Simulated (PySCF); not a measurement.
# Br2: NMR shieldings, spin-spin couplings, relativistic core levels

Wanted: NMR shieldings, spin-spin couplings, relativistic core levels for Br2 (`BrBr`).

Programs: PySCF 2.14.0, with routines of our own; each step states its level. All values are computed. Atoms count from 0.

**What is known from experiment.**

Measured properties of the free Br₂ molecule

All values concern gaseous Br₂, and all except those from [15] are compiled in reference works. The equilibrium bond length of the ground state, from molecular spectroscopy, is 228.10 pm [2]. The rotational constants are Bₑ = 0.082107 cm⁻¹ and B₀ = 0.081948 cm⁻¹ [6]. For ⁷⁹Br₂ the harmonic wavenumber ωₑ is 325.321 cm⁻¹ from molecular spectroscopy [2] and 325.26 ± 0.1 cm⁻¹ from resonance Raman scattering of the gas [7]. Another compiled harmonic value is 323.2 cm⁻¹ [8]. The isotopologue matters at this level, since ωₑ of ⁷⁹Br⁸¹Br lies about 2 cm⁻¹ below that of ⁷⁹Br₂.

The spectroscopic dissociation energy D₀ is 1.9707 eV [2]. Spin-orbit coupling stabilises the separated atoms more than the molecule and lowers this energy by roughly 0.3 eV, which is decisive for a calculation that omits it; zero-point motion takes off a further 0.02 eV. At 298 K the bond dissociation energy is given as 46.1 kcal/mol [1] and 193 kJ/mol [3], which agree after conversion.

The formation enthalpy of the gas is 30.91 kJ/mol at 298 K, relative to liquid bromine [4], and 10.922 ± 0.03 kcal/mol at 0 K [5], where the stable element is solid. Both therefore include the cohesion of a condensed phase.

The first ionisation potential is 10.52 eV [12], and the average dipole polarizability is 7.02 × 10⁻²⁴ cm³ [11].

Two Rydberg states were reached from the ground state by (2+1) REMPI in a supersonic jet in helium, at a rotational temperature of about 25 K. The v = 1 level of [²Π₁/₂]c 5d; 0g⁺ was excited at a two-photon energy of about 81405 cm⁻¹ [15]. For the v = 2 level of [²Π₃/₂]c 6d; 0g⁺ the one-photon energy was 40666.5 cm⁻¹ [15], and the transition takes two such photons. These are energies of single vibronic levels, not vertical excitation energies.

Two other bond lengths are 2.284 Å [10] and an average length of 2.286 Å [9]; the equilibrium length above is the one to compare with a calculated energy minimum.

The electron affinity is less certain. It is given as 2.6 eV [14] and 2.53 eV [13], the latter an older value that later measurements place slightly lower.

An absorption maximum of 483 nm is given for ⁷⁹Br₂ [7]. It belongs to the ³Π(0u⁺) component and is not the maximum of the visible band as a whole, which lies near 415 nm.

Sources

[1] a printed reference work, on bond dissociation energies of gaseous molecules
[2] a printed reference work, on vibration-rotation spectra and constants of diatomic molecules
[3] a printed reference work, on chemical bond energies of small molecules
[4] a printed reference work, on standard thermodynamic data and third law
[5] a printed reference work, on enthalpies of formation of small gas molecules
[6] a printed reference work, on rotational constants and moments of inertia of molecules
[7] a printed reference work, on resonance Raman spectroscopy of diatomic species
[8] a printed reference work, on vibrational spectra and constants of diatomic molecules
[9] a printed reference work, on bond lengths and bond energies of small molecules
[10] a printed reference work, on preparation and properties of halogen fluorides
[11] a printed reference work, on average electric dipole polarizabilities of molecules
[12] a printed reference work, on ionic radii, ionisation potentials and electron affinities
[13] a printed reference work, on electron affinities and ionization energies of molecules
[14] a printed reference work, on molecular dipole moments, polarizabilities and electron affinities
[15] "Predissociation Dynamics of Br2 in the [2Π1/2]c5d; 0g+ and [2Π3/2]c6d; 0g+ Rydberg States by Velocity Map Imaging Study" (2022, doi:10.1021/acsomega.2c02921)

The runs below aren't set against these values.

## Step 1: The starting structure

2 atoms, charge 0, multiplicity 1; geometry from: GFN2-xTB.

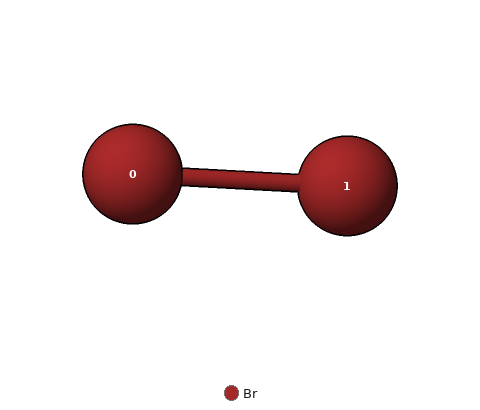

The starting geometry (bromine red).

## Step 2: Optimising the geometry at PBE0-D3(BJ)/def2-SVP

Job settings and geometry (Å):

```
{"job": {"xc": "PBE0", "basis": "def2-SVP", "d3": "d3bj", "grid": 1, "maxiter": 30, "shake": 0.01, "kind": "geom"}, "charge": 0, "multiplicity": 1}
Br     1.162480    -0.028560     0.001480
Br    -1.144990    -0.000250    -0.013600
```

Launch:

```bash
OMP_NUM_THREADS=1 python heavy_run.py task.json out
```

The driver reads the jobs from task.json and runs them one after another.

Log:

```text
step   0  E = -5147.07907424  max force = 0.002576
step   1  E = -5147.07857787  max force = 0.010487
step   2  E = -5147.07890229  max force = 0.006503
step   3  E = -5147.07909605  max force = 0.000657
step   4  E = -5147.07909685  max force = 0.000516
optimisation converged
```

Run time: 7.1 s. Hardware: 1 thread of Arm Neoverse V2, shared host; peak memory 0.29 GiB.

The steps of the relaxation: (the energy doesn't fall at every step)

```csv
step,energy from step 0 (eV),largest force component (eV/Å)
0,0.0000,0.1325
1,0.0135,0.5393
2,0.0047,0.3344
3,-0.0006,0.0338
4,-0.0006,0.0265
```

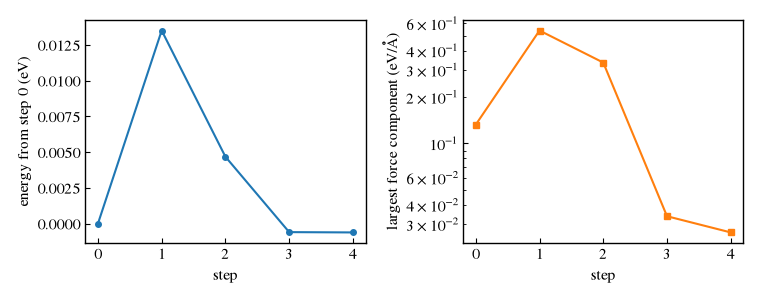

Energy and force, step by step.

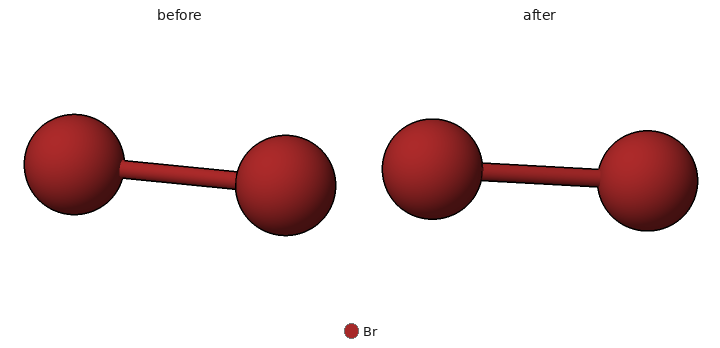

The geometry before (left) and after (right).

The bond:

```csv
bond,before (Å),after (Å),change (Å)
Br0–Br1,2.308,2.299,-0.009
```

The final coordinates are the input of the step that follows.

```csv
at the end point,value
point group (found at 0.08 Å tolerance),Dinfh
"rotational constants (GHz, main isotopes)","2.424, 2.424"
dipole moment (D),0.00
```

## Step 3: NMR shieldings: PBE0/pcJ-2 Br:dyall-v3z (triple-zeta basis), spin–orbit

Job settings and geometry (Å):

```
{"job": {"kind": "hnmr", "xc": "PBE0", "basis": {"default": "pcJ-2", "Br": "dyall-v3z"}, "rel": "so"}, "charge": 0, "multiplicity": 1}
Br    -1.021208    -0.295599     0.421451
Br     1.036553     0.268710    -0.433659
```

Method: PBE0/pcJ-2 Br:dyall-v3z GIAO NMR shielding, X2C with spin-orbit coupling, screened-nuclear two-electron part, Gaussian nuclei, gas phase.

Log:

```text
spin-free SCF
coarse grid: 14664 points
cycle   1  E = -5212.1050424610  dE = -4.730e-02  |g| = 2.951e-01  |ddm| = 1.201e+00
cycle   2  E = -5212.1072014211  dE = -2.159e-03  |g| = 1.386e-01  |ddm| = 1.311e-01
cycle   3  E = -5212.1082958736  dE = -1.094e-03  |g| = 7.193e-02  |ddm| = 7.313e-02
cycle   4  E = -5212.1087144567  dE = -4.186e-04  |g| = 1.380e-03  |ddm| = 2.705e-02
cycle   5  E = -5212.1087147905  dE = -3.339e-07  |g| = 2.866e-04  |ddm| = 1.287e-03
final grid: 26152 points
cycle   6  E = -5212.1086386353  dE = -1.405e-06  |g| = 6.233e-03  |ddm| = 1.510e-03
cycle   7  E = -5212.1086386326  dE =  2.716e-09  |g| = 3.979e-04  |ddm| = 4.013e-04
cycle   8  E = -5212.1086386302  dE =  2.446e-09  |g| = 4.383e-04  |ddm| = 4.092e-04
cycle   9  E = -5212.1086386545  dE = -2.431e-08  |g| = 9.209e-06  |ddm| = 2.020e-04
cycle  10  E = -5212.1086386545  dE = -1.455e-11  |g| = 9.408e-07  |ddm| = 5.954e-06
converged SCF energy = -5212.1086386545
two-component SCF
cycle   1  E = -5211.9731715860  dE = -5.212e+03  |FDS-SDF| = 3.716e+01
cycle   2  E = -5212.2676302445  dE = -2.945e-01  |FDS-SDF| = 1.372e-01
cycle   3  E = -5212.2680048565  dE = -3.746e-04  |FDS-SDF| = 7.286e-03
cycle   4  E = -5212.2680606064  dE = -5.575e-05  |FDS-SDF| = 3.547e-03
cycle   5  E = -5212.2680725348  dE = -1.193e-05  |FDS-SDF| = 2.243e-03
cycle   6  E = -5212.2680773087  dE = -4.774e-06  |FDS-SDF| = 2.937e-04
cycle   7  E = -5212.2680774076  dE = -9.899e-08  |FDS-SDF| = 6.771e-05
cycle   8  E = -5212.2680774087  dE = -1.030e-09  |FDS-SDF| = 1.539e-05
converged, E = -5212.2680774087

Field gradients (au) and densities at the nuclei (bohr^-3)
atom        Vxx        Vyy        Vzz        centre      nuclear mean
  0 Br    -5.8203    -5.8207    11.6409      44135.552      43496.012
  1 Br    -5.8203    -5.8207    11.6409      44135.552      43496.012
without picture change
  0 Br                          12.0591                     78481.666
  1 Br                          12.0591                     78481.666

Core orbital energies (eV)
atom   shell        mean    spread
  0 Br 1s       -13365.949   0.000
  0 Br 2s        -1755.201   0.000
  0 Br 3s         -248.170   0.000
  0 Br 4s          -23.066   0.000
  0 Br 2p1/2     -1578.865   0.000
  0 Br 2p3/2     -1531.452   0.098
  0 Br 3p1/2      -186.467   0.000
  0 Br 3p3/2      -179.509   0.296
  0 Br 3d3/2       -72.539   0.327
  0 Br 3d5/2       -71.434   0.447
  1 Br 1s       -13365.949   0.000
  1 Br 2s        -1755.201   0.000
  1 Br 3s         -248.170   0.000
  1 Br 4s          -23.066   0.000
  1 Br 2p1/2     -1578.865   0.000
  1 Br 2p3/2     -1531.452   0.098
  1 Br 3p1/2      -186.467   0.000
  1 Br 3p3/2      -179.509   0.296
  1 Br 3d3/2       -72.539   0.327
  1 Br 3d5/2       -71.434   0.447

vertical triplet (scalar unrestricted SCF): 2.100 eV

Shielding tensors (ppm)
atom      isotropic    diamagn.    paramagn.     s11        s22        s33       span
  0 Br     2112.00     2980.92     -868.92    1512.94    1512.96    3310.10    1797.16
  1 Br     2112.00     2980.92     -868.92    1512.94    1512.96    3310.10    1797.16
```

Wall time 1.9 min (1 thread of Arm Neoverse V2, shared host); peak memory 1.1 GiB.

From this job:

```csv
quantity,value
energy from spin-orbit coupling,-0.1594 Eh
```

## Step 4: Spin-spin couplings: PBE0/pcJ-2 Br:dyall-v3z (triple-zeta basis), spin–orbit

Job settings and geometry (Å):

```
{"job": {"kind": "hj", "xc": "PBE0", "basis": {"default": "pcJ-2", "Br": "dyall-v3z"}, "rel": "so", "atoms": [0]}, "charge": 0, "multiplicity": 1}
Br    -1.021208    -0.295599     0.421451
Br     1.036553     0.268710    -0.433659
```

Method: PBE0/pcJ-2 Br:dyall-v3z indirect spin-spin coupling, X2C with spin-orbit coupling, screened-nuclear two-electron part, Gaussian nuclei, gas phase.

Log:

```text
spin-free SCF
coarse grid: 14664 points
cycle   1  E = -5212.1050424610  dE = -4.730e-02  |g| = 2.951e-01  |ddm| = 1.201e+00
cycle   2  E = -5212.1072014211  dE = -2.159e-03  |g| = 1.386e-01  |ddm| = 1.311e-01
cycle   3  E = -5212.1082958736  dE = -1.094e-03  |g| = 7.193e-02  |ddm| = 7.313e-02
cycle   4  E = -5212.1087144567  dE = -4.186e-04  |g| = 1.380e-03  |ddm| = 2.705e-02
cycle   5  E = -5212.1087147905  dE = -3.339e-07  |g| = 2.866e-04  |ddm| = 1.287e-03
final grid: 26152 points
cycle   6  E = -5212.1086386353  dE = -1.405e-06  |g| = 6.233e-03  |ddm| = 1.510e-03
cycle   7  E = -5212.1086386326  dE =  2.716e-09  |g| = 3.979e-04  |ddm| = 4.013e-04
cycle   8  E = -5212.1086386302  dE =  2.446e-09  |g| = 4.383e-04  |ddm| = 4.092e-04
cycle   9  E = -5212.1086386545  dE = -2.431e-08  |g| = 9.209e-06  |ddm| = 2.020e-04
cycle  10  E = -5212.1086386545  dE = -1.455e-11  |g| = 9.408e-07  |ddm| = 5.954e-06
converged SCF energy = -5212.1086386545
two-component SCF
cycle   1  E = -5211.9731715860  dE = -5.212e+03  |FDS-SDF| = 3.716e+01
cycle   2  E = -5212.2676302445  dE = -2.945e-01  |FDS-SDF| = 1.372e-01
cycle   3  E = -5212.2680048565  dE = -3.746e-04  |FDS-SDF| = 7.286e-03
cycle   4  E = -5212.2680606064  dE = -5.575e-05  |FDS-SDF| = 3.547e-03
cycle   5  E = -5212.2680725348  dE = -1.193e-05  |FDS-SDF| = 2.243e-03
cycle   6  E = -5212.2680773087  dE = -4.774e-06  |FDS-SDF| = 2.937e-04
cycle   7  E = -5212.2680774076  dE = -9.899e-08  |FDS-SDF| = 6.771e-05
cycle   8  E = -5212.2680774087  dE = -1.030e-09  |FDS-SDF| = 1.539e-05
converged, E = -5212.2680774087

Indirect spin-spin couplings
  i        j     bonds      J/Hz   K/1e19 T2/J   anisotropy/Hz
  0  79Br   1  79Br   1     4003.56     5273.33     -4034.4
```

Wall time 93 s (1 thread of Arm Neoverse V2, shared host); peak memory 0.77 GiB.

Key values:

```csv
quantity,value
energy from spin-orbit coupling,-0.1594 Eh
```

## Step 5: Relativistic core levels: PBE0/pcJ-2 Br:dyall-v3z (triple-zeta basis), spin–orbit

Job settings and geometry (Å):

```
{"job": {"kind": "hxps", "xc": "PBE0", "basis": {"default": "pcJ-2", "Br": "dyall-v3z"}, "rel": "so", "holes": [[0, "3d"]]}, "charge": 0, "multiplicity": 1}
Br    -1.021208    -0.295599     0.421451
Br     1.036553     0.268710    -0.433659
```

Level: PBE0/pcJ-2 Br:dyall-v3z core ionisation, delta-SCF with one localised hole, X2C with spin-orbit coupling, screened-nuclear two-electron part, Gaussian nuclei, gas phase.

Log:

```text
spin-free SCF
coarse grid: 14664 points
cycle   1  E = -5212.1050424610  dE = -4.730e-02  |g| = 2.951e-01  |ddm| = 1.201e+00
cycle   2  E = -5212.1072014211  dE = -2.159e-03  |g| = 1.386e-01  |ddm| = 1.311e-01
cycle   3  E = -5212.1082958736  dE = -1.094e-03  |g| = 7.193e-02  |ddm| = 7.313e-02
cycle   4  E = -5212.1087144567  dE = -4.186e-04  |g| = 1.380e-03  |ddm| = 2.705e-02
cycle   5  E = -5212.1087147905  dE = -3.339e-07  |g| = 2.866e-04  |ddm| = 1.287e-03
final grid: 26152 points
cycle   6  E = -5212.1086386353  dE = -1.405e-06  |g| = 6.233e-03  |ddm| = 1.510e-03
cycle   7  E = -5212.1086386326  dE =  2.716e-09  |g| = 3.979e-04  |ddm| = 4.013e-04
cycle   8  E = -5212.1086386302  dE =  2.446e-09  |g| = 4.383e-04  |ddm| = 4.092e-04
cycle   9  E = -5212.1086386545  dE = -2.431e-08  |g| = 9.209e-06  |ddm| = 2.020e-04
cycle  10  E = -5212.1086386545  dE = -1.455e-11  |g| = 9.408e-07  |ddm| = 5.954e-06
converged SCF energy = -5212.1086386545
two-component SCF
cycle   1  E = -5211.9731715860  dE = -5.212e+03  |FDS-SDF| = 3.716e+01
cycle   2  E = -5212.2676302445  dE = -2.945e-01  |FDS-SDF| = 1.372e-01
cycle   3  E = -5212.2680048565  dE = -3.746e-04  |FDS-SDF| = 7.286e-03
cycle   4  E = -5212.2680606064  dE = -5.575e-05  |FDS-SDF| = 3.547e-03
cycle   5  E = -5212.2680725348  dE = -1.193e-05  |FDS-SDF| = 2.243e-03
cycle   6  E = -5212.2680773087  dE = -4.774e-06  |FDS-SDF| = 2.937e-04
cycle   7  E = -5212.2680774076  dE = -9.899e-08  |FDS-SDF| = 6.771e-05
cycle   8  E = -5212.2680774087  dE = -1.030e-09  |FDS-SDF| = 1.539e-05
converged, E = -5212.2680774087

Field gradients (au) and densities at the nuclei (bohr^-3)
atom        Vxx        Vyy        Vzz        centre      nuclear mean
  0 Br    -5.8203    -5.8207    11.6409      44135.552      43496.012
  1 Br    -5.8203    -5.8207    11.6409      44135.552      43496.012
without picture change
  0 Br                          12.0591                     78481.666
  1 Br                          12.0591                     78481.666

Core orbital energies (eV)
atom   shell        mean    spread
  0 Br 1s       -13365.949   0.000
  0 Br 2s        -1755.201   0.000
  0 Br 3s         -248.170   0.000
  0 Br 4s          -23.066   0.000
  0 Br 2p1/2     -1578.865   0.000
  0 Br 2p3/2     -1531.452   0.098
  0 Br 3p1/2      -186.467   0.000
  0 Br 3p3/2      -179.509   0.296
  0 Br 3d3/2       -72.539   0.327
  0 Br 3d5/2       -71.434   0.447
  1 Br 1s       -13365.949   0.000
  1 Br 2s        -1755.201   0.000
  1 Br 3s         -248.170   0.000
  1 Br 4s          -23.066   0.000
  1 Br 2p1/2     -1578.865   0.000
  1 Br 2p3/2     -1531.452   0.098
  1 Br 3p1/2      -186.467   0.000
  1 Br 3p3/2      -179.509   0.296
  1 Br 3d3/2       -72.539   0.327
  1 Br 3d5/2       -71.434   0.447

hole in 3d5/2 of atom 0
cycle   1  E = -5209.0706517207  dE = -5.209e+03  |FDS-SDF| = 2.206e+00
cycle   2  E = -5209.1197254436  dE = -4.907e-02  |FDS-SDF| = 2.276e+00
cycle   3  E = -5209.4390515779  dE = -3.193e-01  |FDS-SDF| = 1.519e-01
cycle   4  E = -5209.4403855382  dE = -1.334e-03  |FDS-SDF| = 9.995e-02
cycle   5  E = -5209.4413537385  dE = -9.682e-04  |FDS-SDF| = 7.591e-03
cycle   6  E = -5209.4414178028  dE = -6.406e-05  |FDS-SDF| = 5.692e-03
cycle   7  E = -5209.4414972706  dE = -7.947e-05  |FDS-SDF| = 7.307e-03
cycle   8  E = -5209.4413900457  dE =  1.072e-04  |FDS-SDF| = 3.891e-03
cycle   9  E = -5209.4413950813  dE = -5.036e-06  |FDS-SDF| = 3.047e-03
cycle  10  E = -5209.4414011343  dE = -6.053e-06  |FDS-SDF| = 3.241e-03
cycle  11  E = -5209.4413847953  dE =  1.634e-05  |FDS-SDF| = 1.877e-03
...
cycle  42  E = -5209.4413906283  dE =  1.668e-07  |FDS-SDF| = 4.042e-04
cycle  43  E = -5209.4413908367  dE = -2.084e-07  |FDS-SDF| = 3.610e-04
cycle  44  E = -5209.4413907861  dE =  5.064e-08  |FDS-SDF| = 3.464e-04
cycle  45  E = -5209.4413908142  dE = -2.815e-08  |FDS-SDF| = 3.577e-04
cycle  46  E = -5209.4413909613  dE = -1.471e-07  |FDS-SDF| = 4.104e-04
cycle  47  E = -5209.4413909206  dE =  4.070e-08  |FDS-SDF| = 3.936e-04
cycle  48  E = -5209.4413908337  dE =  8.694e-08  |FDS-SDF| = 3.171e-04
cycle  49  E = -5209.4413909534  dE = -1.197e-07  |FDS-SDF| = 3.261e-04
cycle  50  E = -5209.4413908476  dE =  1.058e-07  |FDS-SDF| = 2.635e-04
cycle  51  E = -5209.4413909298  dE = -8.221e-08  |FDS-SDF| = 2.602e-04
converged, E = -5209.4413909298

Core binding energies (eV)
atom   line    delta-SCF   -orbital   splitting
  0 Br 3d5/2      76.902      71.43     1.105
```

Run time: 3.2 min. Hardware: 1 thread of Arm Neoverse V2, shared host; peak memory 0.94 GiB.

From this job:

```csv
quantity,value
energy from spin-orbit coupling,-0.1594 Eh
```

## Step 6: Results

| quantity | value |
| --- | --- |
| point group | Dinfh |
| rotational constants (main isotopes) | 2.42, 2.42 GHz |
| energy from spin-orbit coupling (step 3, PBE0/pcJ-2 Br:dyall-v3z (triple-zeta basis), spin–orbit) | -0.1594 Eh |
| shieldings (step 3, PBE0/pcJ-2 Br:dyall-v3z (triple-zeta basis), spin–orbit) | Br0 2112.0, Br1 2112.0 ppm |
| energy from spin-orbit coupling (step 4, PBE0/pcJ-2 Br:dyall-v3z (triple-zeta basis), spin–orbit) | -0.1594 Eh |
| largest reduced coupling (step 4, PBE0/pcJ-2 Br:dyall-v3z (triple-zeta basis), spin–orbit) | Br0–Br1: J = 4003.6 Hz, K = 5273·10¹⁹ T²/J |
| Br0 3d5/2 binding energy (step 5, PBE0/pcJ-2 Br:dyall-v3z (triple-zeta basis), spin–orbit) | 76.9 eV, 3d3/2 78.0 eV |
| energy from spin-orbit coupling (step 5, PBE0/pcJ-2 Br:dyall-v3z (triple-zeta basis), spin–orbit) | -0.1594 Eh |

In words: With PBE0/def2-SVP, its start was all but relaxed already: 4 steps gained 0.6 meV.
